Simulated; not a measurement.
# HgBr (Kuzminite): maximally localised Wannier functions, part 4 of 4

Where do the localised orbitals of HgBr (Kuzminite) sit, how far are they spread, and how do the settings change that? Plan: PBE, anion s p, 6×6×6; PBE, anion s p, 4×4×4; PBE, anion s p, 8×8×8; PBE, anion p, 6×6×6; PBE, metal d and anion p, 6×6×6; PBE, metal d, 6×6×6; r2SCAN, anion s p, 6×6×6; r2SCAN, anion p, 6×6×6; r2SCAN, metal d and anion p, 6×6×6 (level, trial orbitals, Wannier mesh).

Plane waves, PAW; no spin-orbit coupling unless a run is so named. The steps go on from the part before.

## 7. PBE, metal d, 6×6×6

The input, input.yaml:

```yaml
crystal:
  lattice:
    - [-2.3028695549, 2.3028695549, 5.6304532054]
    - [2.3028695549, -2.3028695549, 5.6304532054]
    - [2.3028695549, 2.3028695549, -5.6304532054]
  atoms:
    - { symbol: Hg, position: [0.1144594089, 0.1144594089, 0.0] }
    - { symbol: Hg, position: [0.8855405911, 0.8855405911, 0.0] }
    - { symbol: Br, position: [0.3440044766, 0.3440044766, 0.0] }
    - { symbol: Br, position: [0.6559955234, 0.6559955234, 0.0] }
kpoints:
  mp_grid: { grid: [6, 6, 6] }
  band_path:
    path:
      - [[0.0, 0.0, 0.0], [1.012962390106e-17, -1.012962390106e-17, 0.5], [0.25, 0.25, 0.25], [-2.69756503877e-17, 0.5, 2.69756503877e-17], [0.0, 0.0, 0.0], [0.5, 0.5, -0.5], [0.2918207655269, 0.7081792344731, -0.2918207655269]]
      - [[-0.2918207655269, 0.2918207655269, 0.2918207655269], [0.0, 0.0, 0.0]]
      - [[1.012962390106e-17, -1.012962390106e-17, 0.5], [-0.08364153105384, 0.08364153105384, 0.5]]
      - [[0.5, 0.5, -0.08364153105384], [0.5, 0.5, -0.5]]
    npoints: 10
hamiltonian:
  xc: pbe
scf:
  occupations: { method: fixed }
  n_extra_bands: 6
output:
  forces: false
  stress: false
  eigenvalues: true
  wannier:
    kmesh: [6, 6, 6]
    projections: [{ species: Hg, l: d, shell: 5 }]
    minimise: true
    write_hr: true
    conv_tol: 1.0e-08
    max_iter: 3000
  write_density: true
  write_potential: true
  elf: true
  volumetric_format: npy
```

Launch:

```bash
dft run input.yaml --threads 4 --pin off --max-ram 3686MiB --backend cpu --events-out ev --progress --plain --runs-dir out
```

Output, shortened:

```text
Warning: RAYON_NUM_THREADS=4 ignored (pool sized by the plan → 4); use --threads N
scf.n_extra_bands = 6 over 27 filled bands (N_el = 54.0): the run solves 33 bands
[...]
Pseudopotentials: kind: paw
Pseudopotential: Hg, paw, valence charge 20, recommended cutoff 420 eV (normal), Hg.paw
Pseudopotential: Br, paw, valence charge 7, recommended cutoff 420 eV (normal), Br.paw
Functional definition: PBE
[...]
Crystal: 4 atoms, lattice volume = 119.438 Å³
[...]
SCF converged after 6 iterations
Free energy (F): -33194.896214 eV
[...]
E sigma→0 (E₀):  -33194.896214 eV
Fermi energy:    6.160138 eV
[...]
--- Band table (eV; the first three rows and the last of 30) ---
[...]
Wannier search: line search 1 of at most 3000: gauge-dependent spread (as the search counts it) 0.1696036 Å², largest recent change 7.2e-2 Å² and fall left 7.0e-6 Å² against conv_tol 1.0e-8 Å², 0 stops escaped
```

Run time: 7.3 s. Hardware: 4 threads of Arm Neoverse V1, shared host; peak memory 0.59 GiB.

wannier.win names the bands that the functions span: 11-20 (counted from 1; 27 are filled).

The head of wannier.spreads.toml:

```toml
omega_i_ang2 = 13.398066285841367
omega_d_ang2 = 0.004503088156490134
omega_od_ang2 = 0.16508435278124703
omega_total_ang2 = 13.567653726779104
least_projectability = 0.6841716578088006
b_vectors_match_mmn = true
n_iter = 7
converged = true
rejected_fitted_steps = 0
```

The functions (centres in Å, on-site energies from the top of the filled bands):

| n | x | y | z | spread (Å²) | on-site (eV) | nearest atoms | distance (Å) |
| --- | --- | --- | --- | --- | --- | --- | --- |
| 1 | 0.000 | 0.000 | 1.550 | 2.208 | -6.056 | Hg1 | 0.26 |
| 2 | 0.000 | 0.000 | 1.361 | 1.215 | -5.509 | Hg1 | 0.07 |
| 3 | 0.000 | 0.000 | 1.361 | 1.215 | -5.509 | Hg1 | 0.07 |
| 4 | 0.000 | 0.000 | 1.295 | 0.932 | -5.226 | Hg1 | 0.01 |
| 5 | 0.000 | 0.000 | 1.308 | 1.215 | -5.294 | Hg1 | 0.02 |
| 6 | 0.000 | 0.000 | 9.711 | 2.208 | -6.056 | Hg2 | 0.26 |
| 7 | 0.000 | 0.000 | 9.900 | 1.215 | -5.509 | Hg2 | 0.07 |
| 8 | 0.000 | 0.000 | 9.900 | 1.215 | -5.509 | Hg2 | 0.07 |
| 9 | 0.000 | 0.000 | 9.966 | 0.932 | -5.226 | Hg2 | 0.01 |
| 10 | 0.000 | 0.000 | 9.953 | 1.215 | -5.294 | Hg2 | 0.02 |

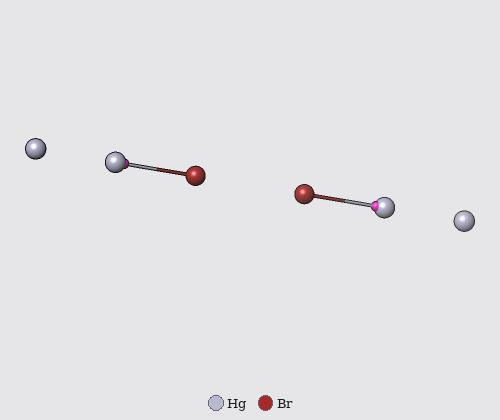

The centres of one cell as small magenta balls, with the atoms within 3.1 Å of them; no cell is drawn.

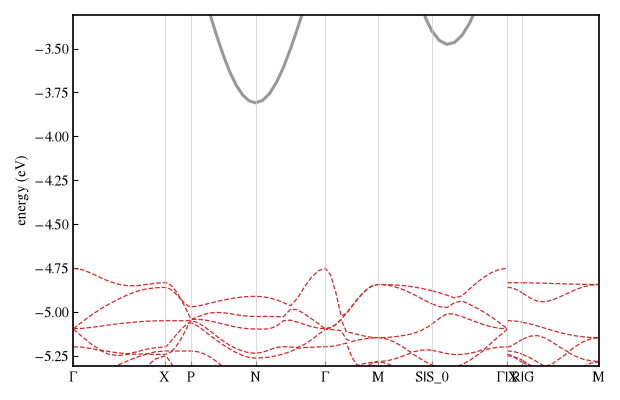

Computed bands near the gap (grey) and the bands interpolated from the model (red, dashed), from the top of the filled bands. Only the window of the computed bands is shown.

Along the path each interpolated band stays within 0.00, 0.00, 0.00, 0.00, 0.00, 0.00, 0.00, 0.00, 0.00, 0.00 eV of the nearest computed level, from the lowest band up.

## 8. r2SCAN, anion s p, 6×6×6

input.yaml, as its differences from that of step 7:

```diff
@@ -20,3 +20,3 @@
 hamiltonian:
-  xc: pbe
+  xc: r2scan
 scf:
@@ -30,3 +30,3 @@
     kmesh: [6, 6, 6]
-    projections: [{ species: Hg, l: d, shell: 5 }]
+    projections: [{ species: Br, l: s, shell: 4 }, { species: Br, l: p, shell: 4 }]
     minimise: true
@@ -35,5 +35 @@
     max_iter: 3000
-  write_density: true
-  write_potential: true
-  elf: true
-  volumetric_format: npy
```

Launch:

```bash
dft run input.yaml --threads 4 --pin off --max-ram 3686MiB --backend cpu --events-out ev --progress --plain --runs-dir out
```

Output, shortened:

```text
Warning: RAYON_NUM_THREADS=4 ignored (pool sized by the plan → 4); use --threads N
scf.n_extra_bands = 6 over 27 filled bands (N_el = 54.0): the run solves 33 bands
[...]
[... 1 set-up line as earlier in the session ...]
Pseudopotential: Hg, paw, valence charge 20, recommended cutoff 500 eV (meta_gga), Hg.paw
Pseudopotential: Br, paw, valence charge 7, recommended cutoff 500 eV (meta_gga), Br.paw
Functional definition: r2SCAN
[...]
Crystal: 4 atoms, lattice volume = 119.438 Å³
Basis set: ecut = 500 eV, 3049 PW (Γ), exchange–correlation on 192×192×192 points (64 copies of the dense FFT grid, shifted against one another)
[...]
SCF converged after 6 iterations
Free energy (F): -33243.407252 eV
[...]
E sigma→0 (E₀):  -33243.407252 eV
Fermi energy:    5.836652 eV
[...]
--- Band table (eV; the first three rows and the last of 30) ---
[...]
Wannier search: line search 1 of at most 3000: gauge-dependent spread (as the search counts it) 2.4084836 Å², largest recent change 7.4e-1 Å² and fall left 1.0e-2 Å² against conv_tol 1.0e-8 Å², 0 stops escaped
WARN: <dir> 144 periodic images of 128 elements of H(R) lie 4.88e-4 to 1.95e-3 Å beyond their element's nearest image, near the 9.77e-4 Å window within which an element is shared among its images; whether they share it moves the interpolated H(k) by 2.2e-2 eV (Frobenius norm, root mean [...]
```

It took 13 s on 4 threads of Arm Neoverse V1, shared host; peak memory 0.92 GiB.

wannier.win names the bands that the functions span: 9-10, combinations of 21-27 (counted from 1; 27 are filled). Combinations are drawn from entangled bands, so such a model needn't follow any one band.

The head of wannier.spreads.toml:

```toml
omega_i_ang2 = 18.993260165296988
omega_d_ang2 = 0.011122552868469415
omega_od_ang2 = 1.1504379066697517
omega_total_ang2 = 20.15482062483521
least_projectability = 0.6031130086248306
b_vectors_match_mmn = true
n_iter = 27
converged = true
rejected_fitted_steps = 1
```

The functions (centres in Å, on-site energies from the top of the filled bands):

| n | x | y | z | spread (Å²) | on-site (eV) | nearest atoms | distance (Å) |
| --- | --- | --- | --- | --- | --- | --- | --- |
| 1 | -0.394 | -0.266 | 3.884 | 2.239 | -5.577 | Br3 | 0.48 |
| 2 | 0.428 | -0.206 | 7.377 | 2.240 | -5.567 | Br4 | 0.48 |
| 3 | 0.000 | 0.000 | 2.895 | 3.356 | -3.917 | Br3 | 0.98 |
| 4 | 0.428 | -0.206 | 3.884 | 2.240 | -5.567 | Br3 | 0.48 |
| 5 | -0.034 | 0.474 | 3.883 | 2.243 | -5.541 | Br3 | 0.48 |
| 6 | 0.000 | 0.000 | 8.366 | 3.356 | -3.917 | Br4 | 0.98 |
| 7 | -0.394 | -0.266 | 7.377 | 2.239 | -5.577 | Br4 | 0.48 |
| 8 | -0.034 | 0.474 | 7.378 | 2.243 | -5.541 | Br4 | 0.48 |

Along the path each interpolated band stays within 0.02, 0.01, 0.69, 0.95, 0.39, 0.48, 0.14, 0.23 eV of the nearest computed level, from the lowest band up.

## 9. r2SCAN, anion p, 6×6×6

input.yaml, as its differences from that of step 8:

```diff
@@ -30,3 +30,3 @@
     kmesh: [6, 6, 6]
-    projections: [{ species: Br, l: s, shell: 4 }, { species: Br, l: p, shell: 4 }]
+    projections: [{ species: Br, l: p, shell: 4 }]
     minimise: true
```

Launch:

```bash
dft run input.yaml --threads 4 --pin off --max-ram 3686MiB --backend cpu --events-out ev --progress --plain --runs-dir out
```

Output, shortened:

```text
Warning: RAYON_NUM_THREADS=4 ignored (pool sized by the plan → 4); use --threads N
scf.n_extra_bands = 6 over 27 filled bands (N_el = 54.0): the run solves 33 bands
[...]
[... 4 set-up lines as earlier in the session ...]
[...]
Crystal: 4 atoms, lattice volume = 119.438 Å³
[...]
SCF converged after 6 iterations
Free energy (F): -33243.407252 eV
[...]
E sigma→0 (E₀):  -33243.407252 eV
Fermi energy:    5.836652 eV
[...]
--- Band table (eV; the first three rows and the last of 30) ---
[...]
Wannier search: line search 1 of at most 3000: gauge-dependent spread (as the search counts it) 0.1873181 Å², largest recent change 3.2e-2 Å² and fall left 5.2e-6 Å² against conv_tol 1.0e-8 Å², 0 stops escaped
```

Run time: 13 s. Hardware: 4 threads of Arm Neoverse V1, shared host; peak memory 0.92 GiB.

wannier.win names the bands that the functions span: combinations of 21-27 (counted from 1; 27 are filled). Combinations are drawn from entangled bands, so such a model needn't follow any one band.

The head of wannier.spreads.toml:

```toml
omega_i_ang2 = 19.861853832353802
omega_d_ang2 = 0.015453585857890542
omega_od_ang2 = 0.17185751252811976
omega_total_ang2 = 20.049164930739813
least_projectability = 0.6099845167144483
b_vectors_match_mmn = true
n_iter = 7
converged = true
rejected_fitted_steps = 0
```

The functions (centres in Å, on-site energies from the top of the filled bands):

| n | x | y | z | spread (Å²) | on-site (eV) | nearest atoms | distance (Å) |
| --- | --- | --- | --- | --- | --- | --- | --- |
| 1 | 0.000 | 0.000 | 3.105 | 4.210 | -2.433 | Br3 | 0.77 |
| 2 | 0.000 | 0.000 | 3.821 | 2.907 | -1.876 | Br3 | 0.05 |
| 3 | 0.000 | 0.000 | 3.821 | 2.907 | -1.876 | Br3 | 0.05 |
| 4 | 0.000 | 0.000 | 8.155 | 4.210 | -2.433 | Br4 | 0.77 |
| 5 | 0.000 | 0.000 | 7.440 | 2.907 | -1.876 | Br4 | 0.05 |
| 6 | 0.000 | 0.000 | 7.440 | 2.907 | -1.876 | Br4 | 0.05 |

Along the path each interpolated band stays within 0.66, 0.95, 0.39, 0.49, 0.12, 0.23 eV of the nearest computed level, from the lowest band up.

## 10. r2SCAN, metal d and anion p, 6×6×6

input.yaml, as its differences from that of step 9:

```diff
@@ -30,3 +30,3 @@
     kmesh: [6, 6, 6]
-    projections: [{ species: Br, l: p, shell: 4 }]
+    projections: [{ species: Hg, l: d, shell: 5 }, { species: Br, l: p, shell: 4 }]
     minimise: true
@@ -35 +35,5 @@
     max_iter: 3000
+  write_density: true
+  write_potential: true
+  elf: true
+  volumetric_format: npy
```

Launch:

```bash
dft run input.yaml --threads 4 --pin off --max-ram 3686MiB --backend cpu --events-out ev --progress --plain --runs-dir out
```

Output, shortened:

```text
Warning: RAYON_NUM_THREADS=4 ignored (pool sized by the plan → 4); use --threads N
scf.n_extra_bands = 6 over 27 filled bands (N_el = 54.0): the run solves 33 bands
[...]
[... 4 set-up lines as earlier in the session ...]
[...]
Crystal: 4 atoms, lattice volume = 119.438 Å³
[...]
SCF converged after 6 iterations
Free energy (F): -33243.407252 eV
[...]
E sigma→0 (E₀):  -33243.407252 eV
Fermi energy:    5.836652 eV
[...]
--- Band table (eV; the first three rows and the last of 30) ---
[...]
Wannier search: line search 1 of at most 3000: gauge-dependent spread (as the search counts it) 0.6001157 Å², largest recent change 2.7e-1 Å² and fall left 1.5e-4 Å² against conv_tol 1.0e-8 Å², 0 stops escaped
```

Run time: 14 s. Hardware: 4 threads of Arm Neoverse V1, shared host; peak memory 0.97 GiB.

wannier.win names the bands that the functions span: 11-20, combinations of 21-27 (counted from 1; 27 are filled). Combinations are drawn from entangled bands, so such a model needn't follow any one band.

The head of wannier.spreads.toml:

```toml
omega_i_ang2 = 22.11110730542407
omega_d_ang2 = 0.012466837574689322
omega_od_ang2 = 0.5872424767357541
omega_total_ang2 = 22.710816619734516
least_projectability = 0.7343648494093348
b_vectors_match_mmn = true
n_iter = 8
converged = true
rejected_fitted_steps = 0
```

The functions (centres in Å, on-site energies from the top of the filled bands):

| n | x | y | z | spread (Å²) | on-site (eV) | nearest atoms | distance (Å) |
| --- | --- | --- | --- | --- | --- | --- | --- |
| 1 | 0.000 | 0.000 | 1.143 | 1.198 | -5.578 | Hg1 | 0.15 |
| 2 | 0.000 | 0.000 | 1.282 | 0.789 | -5.583 | Hg1 | 0.01 |
| 3 | 0.000 | 0.000 | 1.282 | 0.789 | -5.583 | Hg1 | 0.01 |
| 4 | 0.000 | 0.000 | 1.290 | 0.744 | -5.414 | Hg1 | 0.00 |
| 5 | 0.000 | 0.000 | 1.291 | 0.773 | -5.343 | Hg1 | 0.00 |
| 6 | 0.000 | 0.000 | 10.118 | 1.198 | -5.578 | Hg2 | 0.15 |
| 7 | 0.000 | 0.000 | 9.979 | 0.789 | -5.583 | Hg2 | 0.01 |
| 8 | 0.000 | 0.000 | 9.979 | 0.789 | -5.583 | Hg2 | 0.01 |
| 9 | 0.000 | 0.000 | 9.971 | 0.744 | -5.414 | Hg2 | 0.00 |
| 10 | 0.000 | 0.000 | 9.970 | 0.773 | -5.343 | Hg2 | 0.00 |
| 11 | 0.000 | 0.000 | 3.556 | 2.548 | -3.206 | Br3 | 0.32 |
| 12 | 0.000 | 0.000 | 3.886 | 2.257 | -2.156 | Br3 | 0.01 |
| 13 | 0.000 | 0.000 | 3.886 | 2.257 | -2.156 | Br3 | 0.01 |
| 14 | 0.000 | 0.000 | 7.705 | 2.548 | -3.206 | Br4 | 0.32 |
| 15 | 0.000 | 0.000 | 7.375 | 2.257 | -2.156 | Br4 | 0.01 |
| 16 | 0.000 | 0.000 | 7.375 | 2.257 | -2.156 | Br4 | 0.01 |

Along the path each interpolated band stays within 0.01, 0.00, 0.00, 0.01, 0.00, 0.01, 0.00, 0.00, 0.00, 0.01, 0.54, 0.74 and so on, 0.49 at most for the rest, eV of the nearest computed level, from the lowest band up.

## 11. All runs side by side

| run | functions | total spread (Å²) | invariant part (Å²) | mean spread (Å²) | largest miss of a band (eV) | time |
| --- | --- | --- | --- | --- | --- | --- |
| PBE, anion s p, 6×6×6 | 8 | 21.164 | 19.983 | 2.645 | 1.20 | 7.4 s |
| PBE, anion s p, 4×4×4 | 8 | 19.301 | 18.023 | 2.413 | 1.21 | 5.4 s |
| PBE, anion s p, 8×8×8 | 8 | 22.167 | 21.030 | 2.771 | 1.21 | 11 s |
| PBE, anion p, 6×6×6 | 6 | 21.043 | 20.807 | 3.507 | 1.18 | 7.2 s |
| PBE, metal d and anion p, 6×6×6 | 16 | 23.317 | 22.672 | 1.457 | 0.83 | 7.9 s |
| PBE, metal d, 6×6×6 | 10 | 13.568 | 13.398 | 1.357 | 0.00 | 7.3 s |
| r2SCAN, anion s p, 6×6×6 | 8 | 20.155 | 18.993 | 2.519 | 0.95 | 13 s |
| r2SCAN, anion p, 6×6×6 | 6 | 20.049 | 19.862 | 3.342 | 0.95 | 13 s |
| r2SCAN, metal d and anion p, 6×6×6 | 16 | 22.711 | 22.111 | 1.419 | 0.74 | 14 s |

## 12. What came out

What follows sums up all 4 parts.

| quantity | value |
| --- | --- |
| total spread, PBE, anion s p, 6×6×6 | 21.16 Å² over 8 functions |
| total spread, PBE, anion s p, 4×4×4 | 19.30 Å² over 8 functions |
| total spread, PBE, anion s p, 8×8×8 | 22.17 Å² over 8 functions |
| total spread, PBE, anion p, 6×6×6 | 21.04 Å² over 6 functions |
| total spread, PBE, metal d and anion p, 6×6×6 | 23.32 Å² over 16 functions |
| total spread, PBE, metal d, 6×6×6 | 13.57 Å² over 10 functions |
| total spread, r2SCAN, anion s p, 6×6×6 | 20.15 Å² over 8 functions |
| total spread, r2SCAN, anion p, 6×6×6 | 20.05 Å² over 6 functions |
| total spread, r2SCAN, metal d and anion p, 6×6×6 | 22.71 Å² over 16 functions |
| centres of the first set | 0.47 to 1.02 Å from the nearest atom |

In words: With PBE, anion s p, 6×6×6 the 8 functions move off the atoms, with a mean spread of 2.65 Å²; 94 % of the total is gauge invariant. The total spread goes from 19.30 Å² on 4×4×4 to 22.17 Å² on 8×8×8: finite differences in k understate it on coarse meshes, while the largest miss of a band stays at 1.21 eV. On one set and mesh the functional gives 21.16 (PBE), 20.15 (r2SCAN) Å².
